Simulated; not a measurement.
# Sn: a test of stability by relaxation and further scans

This session takes Sn and sets out to break the symmetry and see whether a relaxation comes back and disturb the structure and relax it again.

Computed with an electronic-structure code (DFT PBE, scalar-relativistic, plane waves, PAW, unless a step's input says otherwise).

2 further runs of the same task are left out: 2 set aside as unsound or not needed.

**What is known from experiment.**

Gray tin (α-Sn): measured properties of the diamond-structure phase

In gray tin each atom is bound covalently to four tetrahedral neighbours in the diamond structure (Fd-3m), and reference works give a cubic lattice constant of 6.4892 Å at room temperature [4] and a density of 5.75 g/cm³ [7]. This open structure is the stable one only below the transition to metallic white tin at 286.2 K, so gray tin at room temperature is metastable.

The two phases lie close in energy. Forming gray tin from white tin at the transition has a compiled enthalpy of −2.25 kJ/mol [2]. That figure includes the thermal and zero-point energies of both phases, whose difference is not negligible beside so small a quantity, and it should not be equated with a static energy difference.

The lattice vibrations were measured on a bulk crystal at 90 K by inelastic neutron scattering, and the frequencies are quoted here from a compilation. The optical mode at Γ lies at 6.00 ± 0.06 THz [1]. At X the modes are TA 1.25 ± 0.06, LA/LO 4.67 ± 0.06 and TO 5.51 ± 0.08 THz; at L they are TA 1.00 ± 0.04, LA 4.15 ± 0.04, LO 4.89 ± 0.08 and TO 5.74 ± 0.12 THz [1]. The compiled molar heat capacity at constant pressure is 19.09 J/(mol K) at 100 K [1] and 25.656 J/(mol K) at the transition [2]. A compiled standard entropy of 44.8 J/(mol K) [8] is slightly above the usual value, near 44.

The bonding leaves no gap between filled and empty states: the compiled band gap at 300 K is 0.0 eV [6], as expected of a zero-gap semimetal. The light electron at Γ8 has a density-of-states mass of 0.0236 ± 0.0002 m₀ at 1.3 K [10]. Interband magnetoreflection gives hole masses of 0.195 m₀ at Γ8 and 0.058 m₀ at Γ7 [10]. Infrared reflectance at room temperature gives a high-frequency dielectric constant of 24 [9].

At higher energies, reflectance shows a valence-band splitting of 0.47 eV in the E1 peak [14]. The same compilation places the X4 to X1 transition at 3.5 eV at room temperature [14], but this is an old assignment of the E2 peak, and the number is safer as a peak position than as a level separation at X.

One value comes from a strained film. For 20 nm of α-Sn grown by molecular-beam epitaxy on InSb(100), under about 0.22 % in-plane compression, conversion electron Mössbauer spectroscopy at room temperature gives a ¹¹⁹Sn isomer shift of 2.13 ± 0.01 mm/s relative to SnO₂ [5]. The α-Sn peak dominates the spectra, with a small SnO₂ peak beside it [5].

Some values filed under gray tin belong to white tin and are no test of the diamond structure. Among them are the superconducting critical temperature of 3.722 ± 0.001 K [13], the resistivity of 11.4 × 10⁻⁶ Ω cm at 20 °C [11] and the sublimation enthalpy of 301.2 ± 1.7 kJ/mol at 298.15 K [3]. A linear expansion coefficient of 21.2 × 10⁻⁶ /K at room temperature [12] probably belongs there too, since gray tin expands far less.

Sources

[1] a printed reference work, on heat capacities and phonon frequencies of group IV semiconductors
[2] a printed reference work, on thermodynamic properties of polymorphic elements and minerals
[3] a printed reference work, on standard thermochemical values of elements and compounds
[4] a printed reference work, on crystal structure and properties of common semiconductors
[5] "Structural and electronic properties of the pure and stable elemental 3D topological Dirac semimetal $\alpha$-Sn" (2019, arXiv:1912.01470)
[6] a printed reference work, on band gaps and properties of common semiconductors
[7] a printed reference work, on properties of elemental and III-V semiconductors
[8] a printed reference work, on standard thermodynamic properties of inorganic and organic substances
[9] a printed reference work, on dielectric, optical and structural data of semiconductors
[10] a printed reference work, on effective masses and transport in group IV semiconductors
[11] a printed reference work, on electrical resistivities of metals, alloys and insulators
[12] a printed reference work, on dielectric and thermal expansion data for electronic materials
[13] a printed reference work, on critical temperatures and properties of superconducting elements
[14] a printed reference work, on interband reflectance and modulation spectroscopy of semiconductors

The runs below aren't set against these values.

## 1. Starting point

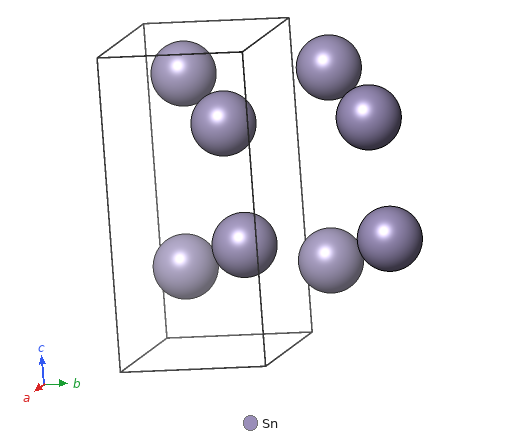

Start, viewed slightly off an axis; tin purple. 1×2×1 cells are drawn.

Structure file:

```
CELL_PARAMETERS angstrom
0.00000 -3.32815 -3.32815
-3.32815 0.00000 -3.32815
3.32815 3.32815 -6.65630
ATOMIC_POSITIONS crystal
Sn 0.75000 0.75000 0.75000
Sn 0.25000 0.25000 0.25000
Sn 0.37500 0.37500 0.87500
Sn 0.87500 0.87500 0.37500
```

It is built from the cell relaxed beforehand with the same method (36.86 Å³/atom).

## 2. The reference: the undisturbed cell on the scan's mesh

File input.yaml:

```yaml
crystal:
  lattice:
    - [0.0, -3.3281477329, -3.3281477329]
    - [-3.3281477329, 0.0, -3.3281477329]
    - [3.3281477329, 3.3281477329, -6.6562954657]
  atoms:
    - { symbol: Sn, position: [0.75, 0.75, 0.75] }
    - { symbol: Sn, position: [0.25, 0.25, 0.25] }
    - { symbol: Sn, position: [0.375, 0.375, 0.875] }
    - { symbol: Sn, position: [0.875, 0.875, 0.375] }
basis:
  ecutwfc: 420
kpoints:
  mp_grid: { grid: [12, 12, 8] }
hamiltonian:
  xc: pbe
scf:
  occupations: { method: gaussian, width: 0.15 }
output:
  forces: true
  stress: true
  eigenvalues: true
```

Command:

```
$ dft run input.yaml --threads 1 --pin off --max-ram 2560MiB --backend cpu --events-out ev --progress --plain --runs-dir out
```

Standard output, cut to the lines that bear on the results:

```text
Warning: crystal.symmetry: narrowed to the stabiliser of the k-point mesh — unitary ops 24 → 8; excluded 16 operations that carry a point of the 12×12×8 mesh (shift [0, 0, 0]) off the mesh (the run samples exactly the mesh kpoints.mp_grid names, as under crystal.symmetry.detect: false, [...]
Warning: RAYON_NUM_THREADS=1 ignored (pool sized by the plan → 1); use --threads N
[...]
Pseudopotentials: kind: paw
Pseudopotential: Sn, paw, valence charge 14, recommended cutoff 420 eV (normal), Sn.paw
Functional definition: PBE
[...]
Crystal: 4 atoms, lattice volume = 147.458 Å³
Basis set: ecut = 420 eV, 2917 PW (Γ), exchange–correlation on 64×64×120 points (8 copies of the dense FFT grid, shifted against one another)
Bands: 34, of which v1, the nominal top of the filled ones, is band 28 counted from 1 (27 counted from 0)
Symmetry: 8 space group operations
k-points: 320 of 1152
[...]
SCF iter   7: F=-24096.852214 eV  HF=-24096.852214 eV  |F-HF|=6.21e-8  |Δ(HF+E_count)|=   4.87e-7  Δρ=9.85e-6  dr2=9.21e-8  ethr=1.79e-10  ⟨swp⟩=9.7  Hψ=45150  notcnv=0
[...]
SCF converged after 7 iterations
Free energy (F): -24096.852214 eV
[...]
E sigma→0 (E₀):  -24096.850141 eV
Entropy (-TS):   -0.004145 eV (-1.036 meV/atom)
Fermi energy:    6.892474 eV
[...]
--- Forces (eV/Å), atoms counted from 1 ---
  atom   1  Sn     0.00022899     0.00022899    -0.00182058
  atom   2  Sn     0.00022899     0.00022899    -0.00182058
  atom   3  Sn    -0.00022899    -0.00022899     0.00182058
  atom   4  Sn    -0.00022899    -0.00022899     0.00182058
[...]
--- Stress (GPa, compression-positive) ---
       -0.020066      -0.007963       0.003430
       -0.007963      -0.020066       0.003430
        0.003430       0.003430      -0.018643
  P = ⅓ Tr σ = -0.0196 GPa (-0.196 kbar)
--- Band table (eV; the first three rows and the last of 320) ---
[...]
```

Wall time 90 s (1 thread of Arm Neoverse V2, shared host); peak memory 1.1 GiB.

The cell is repeated 2 times, 4 atoms in all. The reference gives a free energy of -24096.8522 eV, pressure -0.02 GPa, largest force 0.002 eV/Å and gap on the mesh none (metal).

## 3. Breaking the symmetry

A zone-boundary wave of random shape, sigma 0.15 Å. Displacements in the unstrained cell, with the mean shift removed:

| atom | ux (Å) | uy (Å) | uz (Å) |
| --- | --- | --- | --- |
| Sn1 | 0.037 | -0.273 | -0.341 |
| Sn2 | -0.037 | 0.273 | 0.341 |
| Sn3 | 0.002 | 0.219 | -0.045 |
| Sn4 | -0.002 | -0.219 | 0.045 |

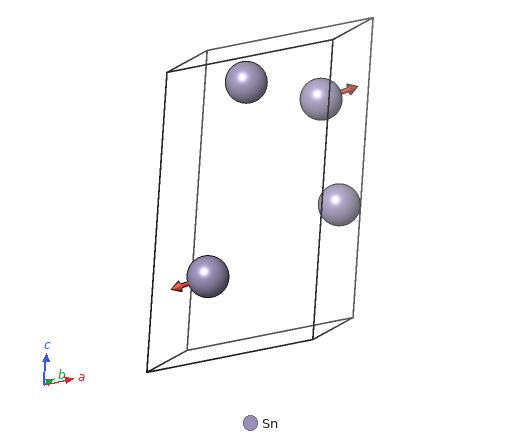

The displacements as arrows, enlarged. Each atom of the cell is drawn once.

## 4. The disturbed cell, one point

File input.yaml:

```yaml
crystal:
  lattice:
    - [0.0, -3.3281477329, -3.3281477329]
    - [-3.3281477329, 0.0, -3.3281477329]
    - [3.3281477329, 3.3281477329, -6.6562954657]
  atoms:
    - { symbol: Sn, position: [0.8400439713, 0.7467884048, 0.7578861676] }
    - { symbol: Sn, position: [0.1599560287, 0.2532115952, 0.2421138324] }
    - { symbol: Sn, position: [0.3291988782, 0.3944537604, 0.8949457583] }
    - { symbol: Sn, position: [0.9208011218, 0.8555462396, 0.3550542417] }
basis:
  ecutwfc: 420
kpoints:
  mp_grid: { grid: [12, 12, 8] }
hamiltonian:
  xc: pbe
scf:
  occupations: { method: gaussian, width: 0.15 }
output:
  forces: true
  stress: true
  eigenvalues: true
```

Command:

```
$ dft run input.yaml --threads 1 --pin off --max-ram 2560MiB --backend cpu --events-out ev --progress --plain --runs-dir out
```

Standard output:

```text
Warning: RAYON_NUM_THREADS=1 ignored (pool sized by the plan → 1); use --threads N
Engine: dft, aarch64-unknown-linux-gnu
[... 3 set-up lines as earlier in the session ...]
  parameter kappa = 0.804
  parameter beta = 0.06672455060314922
  exchange = pbe_x(kappa = kappa, mu = beta*pi^2/3)
  correlation = pbe_c(beta = beta)
Crystal: 4 atoms, lattice volume = 147.458 Å³
Basis set: ecut = 420 eV, 2917 PW (Γ), exchange–correlation on 64×64×120 points (8 copies of the dense FFT grid, shifted against one another)
Bands: 34, of which v1, the nominal top of the filled ones, is band 28 counted from 1 (27 counted from 0)
Symmetry: 1 space group operations
Space group: P1 (ITA 1), of the structure as read, at distance tolerance 5.3e-5 Å
k-points: 580 of 1152 (time reversal used)
Non-local potential: Sn, projectors of the file, l = 0: 2, l = 1: 2, l = 2: 2, l = 3: 2
PAW form: soft (Blöchl's): semilocal exchange-correlation on the pseudo side does not see the compensation charge
PAW one-centre angular grid: Sn, 590 points (default); XC on 64 Gauss nodes
Initial density: superposition of atomic densities (neutral atoms: chi_scale 0, normalization atom), corrected by the library's trained network
Initial wavefunctions: pseudopotential atomic-orbital guess
Functional: x = pbe(κ = 0.804, μ = 0.2195149727645171), c = pbe(β = 0.06672455060314922)
SCF iter   1: F=—  HF=-24094.481443 eV  |F-HF|=—  |Δ(HF+E_count)|=         —  Δρ=1.28e-3  dr2=4.25e-3  ethr=1.77e-3  ⟨swp⟩=6.6  Hψ=83864  notcnv=0
preconditioner: auto → LDOS  [metal: Δε(μ)=0.001 eV  Ē_g=19.319 eV  σ=0.150 eV  W_gap=0.00  n_scr=28 (ndim 8)  ℏωp=22.9 eV  f_vac=0.095  D(μ)=1.05/eV (n_scr^D=2)  β→1.0]
SCF iter   2: F=—  HF=-24094.483290 eV  |F-HF|=—  |Δ(HF+E_count)|=   1.85e-3  Δρ=6.45e-4  dr2=1.09e-3  ethr=7.60e-6  ⟨swp⟩=2.0  Hψ=40657  notcnv=0
SCF iter   3: F=—  HF=-24094.483020 eV  |F-HF|=—  |Δ(HF+E_count)|=   2.70e-4  Δρ=2.78e-4  dr2=2.12e-4  ethr=1.95e-6  ⟨swp⟩=2.0  Hψ=35361  notcnv=0
SCF iter   4: F=—  HF=-24094.482963 eV  |F-HF|=—  |Δ(HF+E_count)|=   5.68e-5  Δρ=5.60e-5  dr2=7.28e-6  ethr=3.78e-7  ⟨swp⟩=2.0  Hψ=34961  notcnv=0
SCF iter   5: F=—  HF=-24094.482963 eV  |F-HF|=—  |Δ(HF+E_count)|=   2.90e-7  Δρ=2.08e-5  dr2=1.73e-6  ethr=1.30e-8  ⟨swp⟩=2.0  Hψ=35464  notcnv=0
```

Run time: 3.3 min. Hardware: 1 thread of Arm Neoverse V2, shared host.

It was stopped at the time limit.

## 5. The reference: the undisturbed cell on the scan's mesh

File input.yaml:

```yaml
crystal:
  lattice:
    - [0.0, 3.3281477329, 3.3281477329]
    - [3.3281477329, 0.0, 3.3281477329]
    - [3.3281477329, 3.3281477329, 0.0]
  atoms:
    - { symbol: Sn, position: [0.5, 0.5, 0.5] }
    - { symbol: Sn, position: [0.75, 0.75, 0.75] }
basis:
  ecutwfc: 420
kpoints:
  mp_grid: { grid: [10, 10, 10] }
hamiltonian:
  xc: pbe
scf:
  occupations: { method: gaussian, width: 0.15 }
output:
  forces: true
  stress: true
  eigenvalues: true
  write_density: true
  write_potential: true
  elf: true
  volumetric_format: npy
```

Command:

```
$ dft run input.yaml --threads 1 --pin off --max-ram 2560MiB --backend cpu --events-out ev --progress --plain --runs-dir out
```

Standard output:

```text
Warning: RAYON_NUM_THREADS=1 ignored (pool sized by the plan → 1); use --threads N
[... 8 set-up lines as earlier in the session ...]
Crystal: 2 atoms, lattice volume = 73.729 Å³
Basis set: ecut = 420 eV, 1459 PW (Γ), exchange–correlation on 64×64×64 points (8 copies of the dense FFT grid, shifted against one another)
Bands: 18, of which v1, the nominal top of the filled ones, is band 14 counted from 1 (13 counted from 0)
Symmetry: 48 space group operations
Space group: Fd-3m (ITA 227), of the structure as read, at distance tolerance 4.2e-5 Å
k-points: 47 of 1000
[... 6 set-up lines as earlier in the session ...]
SCF iter   1: F=—  HF=-12048.425312 eV  |F-HF|=—  |Δ(HF+E_count)|=         —  Δρ=8.43e-4  dr2=1.06e-3  ethr=1.77e-3  ⟨swp⟩=5.6  Hψ=4263  notcnv=0
preconditioner: auto → none  [insulator: Δε(μ)=0.167 eV  Ē_g=19.867 eV  σ=0.150 eV  W_gap=0.54  n_scr=14 (ndim 8)  ℏωp=22.9 eV  f_vac=0.121  D(μ)=0.29/eV (n_scr^D=0)  ε∞_Penn≈2.3]
SCF iter   2: F=—  HF=-12048.424367 eV  |F-HF|=—  |Δ(HF+E_count)|=   9.45e-4  Δρ=4.16e-4  dr2=2.67e-4  ethr=3.78e-6  ⟨swp⟩=2.0  Hψ=1879  notcnv=0
SCF iter   3: F=—  HF=-12048.424605 eV  |F-HF|=—  |Δ(HF+E_count)|=   2.38e-4  Δρ=3.54e-4  dr2=7.58e-5  ethr=9.52e-7  ⟨swp⟩=2.0  Hψ=1509  notcnv=0
SCF iter   4: F=—  HF=-12048.424564 eV  |F-HF|=—  |Δ(HF+E_count)|=   4.16e-5  Δρ=9.78e-5  dr2=6.27e-6  ethr=2.71e-7  ⟨swp⟩=2.0  Hψ=1451  notcnv=0
SCF iter   5: F=—  HF=-12048.424571 eV  |F-HF|=—  |Δ(HF+E_count)|=   6.75e-6  Δρ=4.09e-5  dr2=8.56e-7  ethr=2.24e-8  ⟨swp⟩=2.0  Hψ=1507  notcnv=0
SCF iter   6: F=-12048.424570 eV  HF=-12048.424570 eV  |F-HF|=8.38e-8  |Δ(HF+E_count)|=   4.40e-7  Δρ=1.17e-5  dr2=7.13e-8  ethr=3.57e-10  ⟨swp⟩=7.9  Hψ=6122  notcnv=0
SCF 1 converged in 6 iterations: F = -12048.424570 eV  dr2 = 7.13e-8
SCF converged after 6 iterations
Free energy (F): -12048.424570 eV
Harris-Foulkes:  -12048.424570 eV  (|F-HF|=8.38e-8)
Internal energy: -12048.421266 eV  (E = F + TS)
E sigma→0 (E₀):  -12048.422918 eV
Entropy (-TS):   -0.003304 eV (-1.652 meV/atom)
Fermi energy:    6.862641 eV
--- Per-component energies (eV) ---
  E_band       = -270.324874
  E_kinetic    = 372.990396
  E_local      = -2394.802281  (includes V_loc(G=0)·N_el)
  E_nonlocal   = -64.180715
  E_hartree    = 1360.310532
  E_xc         = -763.492830
  E_vxc        = -190.161485  (∫ρ·V_xc dr)
  E_paw        = -8275.194439  (= ΣΔE_a)
  E_vpaw       = -714.809969  (= ΣTr[D̂ρ^β])
  E_aug_tail   = -0.000001  (compensation charges beyond the density's cutoff)
  E_ewald      = -2284.051928
  E_smearing   = -0.003304  (= −TS)
  E_closure    = 0.000000  (closes the sum)
  Σ components = -12048.424570   (vs F -12048.424570, Δ=0.00e0)
--- Forces (eV/Å), atoms counted from 1 ---
  atom   1  Sn    -0.00000000     0.00000000    -0.00000000
  atom   2  Sn    -0.00000000     0.00000000    -0.00000000
  max |Σ_I F_I| component: 5.55e-17 eV/Å
--- Stress (GPa, compression-positive) ---
        0.004076       0.000000       0.000000
       -0.000000       0.004076      -0.000000
        0.000000       0.000000       0.004076
  P = ⅓ Tr σ = 0.0041 GPa (0.041 kbar)
--- Band table (eV; the first three rows and the last of 47) ---
  k-point 0: bands = ["-14.6520", "-14.6520", "-14.6520", "-14.6024", "-14.6024", "-14.3498", "-14.3498", "-14.3498", "-14.3484", "-14.3484", "-3.2183", "5.7482", "6.9851", "6.9851", "6.9851", "9.0465", "9.0465", "9.0465"]
  k-point 1: bands = ["-14.6580", "-14.6580", "-14.6499", "-14.5941", "-14.5941", "-14.3664", "-14.3664", "-14.3523", "-14.3332", "-14.3332", "-3.1288", "4.8938", "6.8126", "6.8126", "7.2850", "9.2726", "9.2726", "9.4025"]
  k-point 2: bands = ["-14.6683", "-14.6683", "-14.6444", "-14.5782", "-14.5782", "-14.3825", "-14.3825", "-14.3590", "-14.3206", "-14.3206", "-2.8668", "3.5633", "6.4733", "6.4733", "7.2201", "9.7062", "9.7062", "10.4562"]
  k-point 46: bands = ["-14.7069", "-14.7069", "-14.5413", "-14.5413", "-14.4786", "-14.4786", "-14.4411", "-14.4411", "-14.2772", "-14.2772", "-0.3274", "-0.3274", "4.2047", "4.2047", "9.5985", "9.5985", "11.4705", "11.4705"]
```

Wall time 4.5 s (1 thread of Arm Neoverse V2, shared host); peak memory 0.34 GiB.

The maps below are laid out on this run's own conventional cell (a, b, c = 6.656, 6.656, 6.656 Å).

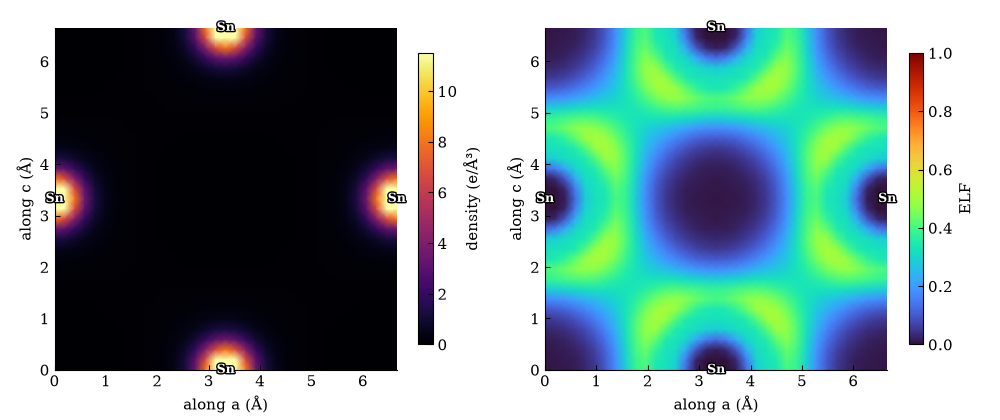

Density (left) and ELF (right) in a lattice plane of the grid's cell (edges 6.66 and 6.66 Å, at 0.000 of the third edge), which holds Sn. Only atoms in the plane are labelled; the density scale stops at 11.51 e/Å³. Both are smooth fields of the valence electrons: close to the nuclei they are not physical.

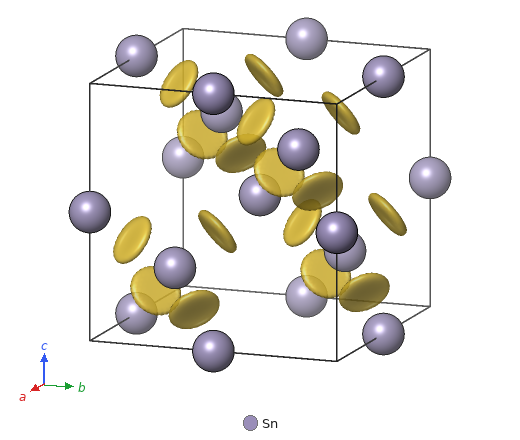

Surface of ELF = 0.60, drawn in one cell.

Outside the cores ELF peaks at 0.66 on the Sn–Sn line, 1.4 Å from Sn.

Reference values: F = -12048.4246 eV; pressure 0.00 GPa; largest force 0.000 eV/Å; gap on the mesh none (metal).

## 6. Breaking the symmetry

All atoms moved at random, sigma 0.1 Å a component. Displacements in the unstrained cell, with the mean shift removed:

| atom | ux (Å) | uy (Å) | uz (Å) |
| --- | --- | --- | --- |
| Sn1 | -0.027 | -0.151 | 0.018 |
| Sn2 | 0.027 | 0.151 | -0.018 |

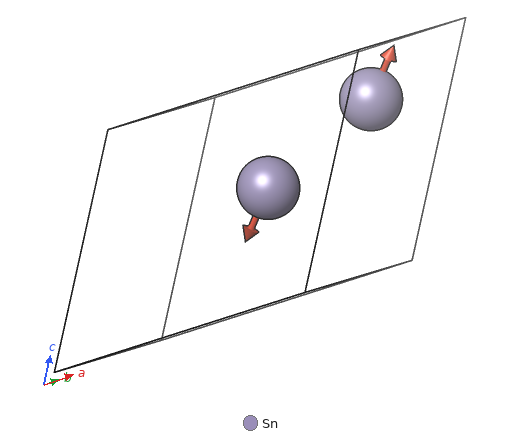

The displacements as arrows, enlarged. Each atom of the cell is drawn once.

## 7. The disturbed cell, one point

File input.yaml:

```yaml
crystal:
  lattice:
    - [0.0, 3.3281477329, 3.3281477329]
    - [3.3281477329, 0.0, 3.3281477329]
    - [3.3281477329, 3.3281477329, 0.0]
  atoms:
    - { symbol: Sn, position: [0.4841367252, 0.5212356995, 0.4705178573] }
    - { symbol: Sn, position: [0.7658632748, 0.7287643005, 0.7794821427] }
basis:
  ecutwfc: 420
kpoints:
  mp_grid: { grid: [10, 10, 10] }
hamiltonian:
  xc: pbe
scf:
  occupations: { method: gaussian, width: 0.15 }
output:
  forces: true
  stress: true
  eigenvalues: true
```

Command:

```
$ dft run input.yaml --threads 1 --pin off --max-ram 2560MiB --backend cpu --events-out ev --progress --plain --runs-dir out
```

Standard output, cut to the lines that bear on the results:

```text
Warning: RAYON_NUM_THREADS=1 ignored (pool sized by the plan → 1); use --threads N
[...]
[... 3 set-up lines as earlier in the session ...]
[...]
Crystal: 2 atoms, lattice volume = 73.729 Å³
Basis set: ecut = 420 eV, 1459 PW (Γ), exchange–correlation on 64×64×64 points (8 copies of the dense FFT grid, shifted against one another)
[...]
  atom   2  Sn    -0.57748338    -1.97011876     0.52968802
[...]
--- Stress (GPa, compression-positive) ---
        1.904152       1.137423      -4.974308
        1.137420       0.215391      -1.286466
       -4.974309      -1.286470       1.943898
  P = ⅓ Tr σ = 1.3545 GPa (13.545 kbar)
--- Band table (eV; the first three rows and the last of 504) ---
  k-point 0: bands = ["-14.8354", "-14.7382", "-14.6977", "-14.6663", "-14.6365", "-14.4564", "-14.4236", "-14.4133", "-14.3894", "-14.3626", "-3.2909", "5.7550", "6.0359", "7.1682", "7.9113", "8.2805", "8.8605", "9.8805"]
[...]
```

It took 35 s on 1 thread of Arm Neoverse V2, shared host; peak memory 0.73 GiB.

(Part 1 of 3 ends here.)
